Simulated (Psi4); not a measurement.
# LiH (SMILES [LiH]) at M06-L/cc-pVTZ

What is the vertical singlet–triplet gap of LiH at M06-L/cc-pVTZ? Input form: a Python script.

The results are computed with Psi4 1.11.

**Experimental background.**

Lithium hydride, LiH, free molecule: measured properties

For the X ¹Σ⁺ ground state, reference works give an equilibrium bond length of 1.596 Å [7], with 1.59535 Å [9] and 1.60 Å [10] as further compiled values. The harmonic wavenumber ω_e is 1405.6 cm⁻¹ [7] or 1405.7 cm⁻¹ [6], and the rotational constant B_e is 7.514 cm⁻¹ [7]. Taken with the bond length, this B_e fits ⁷LiH. A rotational constant given simply as B, 7.51 cm⁻¹ [8], matches B_e and not the slightly smaller constant of the vibrational ground level.

The compiled dipole moments are 5.884 D [11], 5.88 D [10] and −5.882 D [12]. The last follows a convention in which a positive sign would put the negative charge on lithium [12], so its minus sign means Li⁺H⁻.

Three lines of the A ¹Σ⁺ – X ¹Σ⁺ system of ⁷LiH were measured by laser-induced fluorescence in a cold supersonic beam, with lithium supplied by laser ablation [5]. From v″ = 0 to v′ = 3, R(0) lies at 805798.1 GHz and R(1) at 805702.4 GHz; from v″ = 1 to v′ = 6, R(0) lies at 797837.6 GHz [5]. The wavemeter's absolute accuracy was ±0.6 GHz, and the frequencies agree with earlier tabulated ones or, for untabulated lines, with values from Dunham coefficients [5]. Each is a transition between single rovibrational levels, to be compared with a calculated level difference and not with a vertical excitation energy.

The compiled energy for dissociation into gaseous atoms is 56 kcal/mol at 0 K [3], and the bond enthalpy at 298 K is 56.91 ± 0.01 kcal/mol [1]. The zero-point energy, about 2 kcal/mol, has to be added to the 0 K value before it is compared with a calculated well depth. The standard enthalpy of formation of the gas is 139.2 kJ/mol [15], which is consistent with the 298 K bond enthalpy.

The compiled electron affinity is 0.342 ± 0.012 eV [4]. Two further compiled values belong to the deuterated molecule, LiD: a first ionization energy of 7.7 ± 0.1 eV [13], and a quadrupole coupling eqQ at the deuteron of 0.033 ± 0.001 MHz, from molecular beam resonance [14]. The isotope shift of the ionization energy is well below the quoted uncertainty.

One compiled dissociation energy, 2.43 eV, is labelled as a room-temperature value [2]. The label is doubtful, since the figure matches the 0 K energy and falls below the 298 K enthalpy.

Sources

[1] a printed reference work, on ionic radii and diatomic bond strengths tables
[2] a printed reference work, on covalent bonding in s-state diatomic molecules
[3] a printed reference work, on heats of formation and dissociation energies
[4] a printed reference work, on electron affinities of molecules and radicals
[5] "A supersonic beam of cold lithium hydride molecules" (2006, arXiv:physics/0612163)
[6] a printed reference work, on ab initio calculations of small molecule properties
[7] a printed reference work, on spectroscopic constants of diatomic molecules
[8] a printed reference work, on rotational energy levels and spectroscopy of linear molecules
[9] a printed reference work, on spectroscopic constants of diatomic molecules
[10] a printed reference work, on bond lengths and dipole moments of small molecules
[11] a printed reference work, on electric dipole moments of small molecules
[12] a printed reference work, on semiempirical orbital calculations compared with observed diatomic molecules
[13] a printed reference work, on gas-phase ionization energies and ion formation enthalpies
[14] a printed reference work, on hyperfine interactions from molecular beam resonance spectroscopy
[15] a printed reference work, on thermodynamic formation data for lead, lithium, magnesium compounds

The runs below aren't set against these values.

### Step 1. The molecule

LiH: 2 atoms, total charge 0, spin state singlet. As SMILES, `[LiH]`. Geometry: the measured bond length.

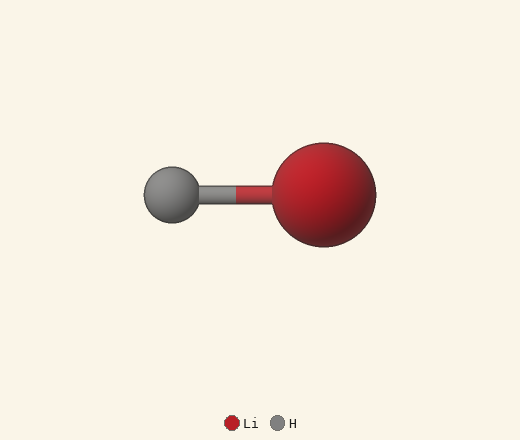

Viewed from a chosen angle; lithium red, hydrogen grey.

### Step 2. Energy and forces at M06-L/cc-pVTZ

Contents of run.py:

```python
import psi4

psi4.set_memory('1600 MB')
psi4.set_num_threads(1)
psi4.core.set_output_file('output.dat', False)

molecule = psi4.geometry("""
0 1
Li     0.000000     0.000000     0.000000
H      0.000000     0.000000     1.595700
symmetry c1
no_reorient
no_com
""")

psi4.set_options({
    'basis': 'cc-pVTZ',
    'puream': True,
    'e_convergence': 1e-09,
    'd_convergence': 1e-08,
    'scf_type': 'pk',
    'dft_radial_points': 99,
    'dft_spherical_points': 590,
})

result, w = psi4.gradient("m06-l", return_wfn=True)
psi4.oeprop(w, "MAYER_INDICES", "LOWDIN_CHARGES", "DIPOLE", title="M06-L")
print('gradient / Eh bohr^-1')
print(result.np.round(6))
print(f'energy = {w.energy():.10f} Eh')
for k, v in sorted(psi4.core.scalar_variables().items()):
    print(f'{k:45s} {v:18.10f}')
```

Started as:

```bash
$ python run.py
```

output.dat:

```text
[...]
  Running in c1 symmetry.
[...]
  Nuclear repulsion =    0.994881012727956
[...]
  Multiplicity = 1
[...]
  Nalpha       = 2
  Nbeta        = 2
[...]
    Number of basis functions: 44
[...]
   @RKS iter   1:    -8.03902522635950   -1.47681e-01   4.62172e-03 DIIS/ADIIS
[...]
   @RKS iter  11:    -8.08582607042719   -1.30562e-12   2.91903e-09 DIIS
[...]
    Orbital Energies [Eh]
    ---------------------
    Doubly Occupied:
       1A     -1.929571     2A     -0.162070
    Virtual:
       3A     -0.052423     4A      0.003425     5A      0.003425
       6A      0.042960     7A      0.069376     8A      0.073526
       9A      0.073526    10A      0.116462    11A      0.143634
      12A      0.143634    13A      0.165690    14A      0.165690
      15A      0.227439    16A      0.298920    17A      0.357742
      18A      0.357742    19A      0.405288    20A      0.405288
      21A      0.411929    22A      0.430858    23A      0.430859
      24A      0.448085    25A      0.448085    26A      0.493768
[...]
  @RKS Final Energy:    -8.08582607042719
   => Energetics <=
    Nuclear Repulsion Energy =              0.9948810127279565
    One-Electron Energy =                 -12.4735701794658880
    Two-Electron Energy =                   5.6439032736294905
    DFT Exchange-Correlation Energy =      -2.2510401773187492
    Empirical Dispersion Energy =           0.0000000000000000
    VV10 Nonlocal Energy =                  0.0000000000000000
    Total Energy =                         -8.0858260704271903
[...]
  -Total Gradient:
     Atom            X                  Y                   Z
    ------   -----------------  -----------------  -----------------
       1        0.000000000000     0.000000000000    -0.000001162293
       2       -0.000000000000     0.000000000000    -0.000141490817
[...]
 Multipole Moments:
 ------------------------------------------------------------------------------------
     Multipole            Electronic (a.u.)      Nuclear  (a.u.)        Total (a.u.)
 ------------------------------------------------------------------------------------
 L = 1.  Multiply by 2.5417464519 to convert [e a0] to [Debye]
 Dipole X            :          0.0000000            0.0000000            0.0000000
 Dipole Y            :          0.0000000            0.0000000            0.0000000
 Dipole Z            :         -5.3679511            3.0154360           -2.3525151
 Magnitude           :                                                    2.3525151
[...]
```

On the terminal:

```text
gradient / Eh bohr^-1
[[ 0.00e+00  0.00e+00 -1.00e-06]
 [-0.00e+00  0.00e+00 -1.41e-04]]
energy = -8.0858260704 Eh
CURRENT ENERGY                                     -8.0858260704
CURRENT REFERENCE ENERGY                           -8.0858260704
DD SOLVATION ENERGY                                 0.0000000000
DFT FUNCTIONAL TOTAL ENERGY                        -8.0858260704
DFT TOTAL ENERGY                                   -8.0858260704
DFT VV10 ENERGY                                     0.0000000000
DFT XC ENERGY                                      -2.2510401773
GRID ELECTRONS ALPHA                                2.0000000390
GRID ELECTRONS BETA                                 2.0000000390
GRID ELECTRONS TOTAL                                4.0000000780
NUCLEAR REPULSION ENERGY                            0.9948810127
ONE-ELECTRON ENERGY                               -12.4735701795
PCM POLARIZATION ENERGY                             0.0000000000
PE ENERGY                                           0.0000000000
SCF ITERATION ENERGY                               -8.0858260704
SCF ITERATIONS                                     11.0000000000
SCF TOTAL ENERGY                                   -8.0858260704
TWO-ELECTRON ENERGY                                 5.6439032736
XC GRID RADIAL POINTS                              99.0000000000
XC GRID SPHERICAL POINTS                          590.0000000000
XC GRID TOTAL POINTS                           113141.0000000000
```

It took 8.7 s on 1 thread of AMD EPYC 7R43 (Zen 3), shared host; peak memory 0.67 GiB.

### Step 3. The triplet

Contents of job.py:

```python
import psi4

psi4.set_memory(1600000000)
psi4.set_num_threads(1)
psi4.core.set_output_file('run.log', False)

mol = psi4.geometry("""
0 3
Li     0.00000000     0.00000000     0.00000000
H      0.00000000     0.00000000     3.01543598
units bohr
symmetry c1
""")

options = {'basis': 'cc-pVTZ', 'reference': 'uks', 'puream': True, 'e_convergence': 1e-09, 'd_convergence': 1e-08, 'scf_type': 'pk', 'dft_radial_points': 99, 'dft_spherical_points': 590, 'maxiter': 100}
psi4.set_options(options)

result, w = psi4.gradient('m06-l', return_wfn=True)
psi4.oeprop(w, 'QUADRUPOLE', 'LOWDIN_CHARGES', 'WIBERG_LOWDIN_INDICES')
print('gradient / Eh bohr^-1')
print(result.np.round(6))
print(f'energy = {w.energy():.10f} Eh')
```

Started as:

```bash
$ python job.py
```

run.log, cut to the lines that bear on the results:

```text
[...]
  Running in c1 symmetry.
[...]
  Nuclear repulsion =    0.994881012197778
[...]
  Multiplicity = 3
[...]
  Nalpha       = 3
  Nbeta        = 1
[...]
    Number of basis functions: 44
[...]
   @UKS iter   1:    -7.95008250435580   -5.87383e-02   1.40764e-03 DIIS/ADIIS
[...]
   @UKS iter  16:    -7.95732936840164   -4.44089e-15   9.66164e-09 DIIS
[...]
   @S^2 Observed:                2.000085930E+00
[...]
  @UKS Final Energy:    -7.95732936840164
   => Energetics <=
    Nuclear Repulsion Energy =              0.9948810121977785
    One-Electron Energy =                 -12.0142089412425399
    Two-Electron Energy =                   5.2431381928712746
    DFT Exchange-Correlation Energy =      -2.1811396322281502
    Empirical Dispersion Energy =           0.0000000000000000
    VV10 Nonlocal Energy =                  0.0000000000000000
    Total Energy =                         -7.9573293684016377
[...]
  -Total Gradient:
     Atom            X                  Y                   Z
    ------   -----------------  -----------------  -----------------
       1       -0.000000000000    -0.000000000000     0.032961722255
       2        0.000000000000    -0.000000000000    -0.032944416278
[...]
 Multipole Moments:
 ------------------------------------------------------------------------------------
     Multipole            Electronic (a.u.)      Nuclear  (a.u.)        Total (a.u.)
 ------------------------------------------------------------------------------------
 L = 1.  Multiply by 2.5417464519 to convert [e a0] to [Debye]
 Dipole X            :         -0.0000000            0.0000000           -0.0000000
 Dipole Y            :         -0.0000000            0.0000000           -0.0000000
 Dipole Z            :          0.2458734            1.5004326            1.7463060
 Magnitude           :                                                    1.7463060
 L = 2.  Multiply by 1.3450342976 to convert [e a0^2] to [Debye ang]
 Quadrupole XX       :         -7.6446749            0.0000000           -7.6446749
 Quadrupole XY       :         -0.0000000            0.0000000           -0.0000000
[...]
```

On the terminal:

```text
gradient / Eh bohr^-1
[[-0.       -0.        0.032962]
 [ 0.       -0.       -0.032944]]
energy = -7.9573293684 Eh
```

Run time: 15 s. Hardware: 1 thread of AMD EPYC 7R43 (Zen 3), shared host; peak memory 0.68 GiB.

### Step 4. Results

Level: M06-L/cc-pVTZ.

| quantity | value |
| --- | --- |
| singlet: total energy | -8.08583 Eh |
| singlet: dipole moment | 5.98 D |
| singlet: HOMO energy | -4.41 eV |
| singlet: LUMO energy | -1.43 eV |
| singlet: HOMO–LUMO gap | 2.98 eV |
| singlet: largest force on an atom | 0.007 eV/Å |
| triplet: total energy | -7.95733 Eh |
| triplet: dipole moment | 4.44 D |
| triplet: HOMO energy (highest over α and β) | -2.53 eV |
| triplet: LUMO energy (lowest over α and β) | -1.07 eV |
| triplet: ⟨S²⟩ | 2.000 |
| triplet: largest force on an atom | 1.695 eV/Å |
| vertical energy of the triplet above the singlet | 3.497 eV |

**Reading.** At this shape the triplet lies 3.50 eV (337 kJ/mol) above the singlet.
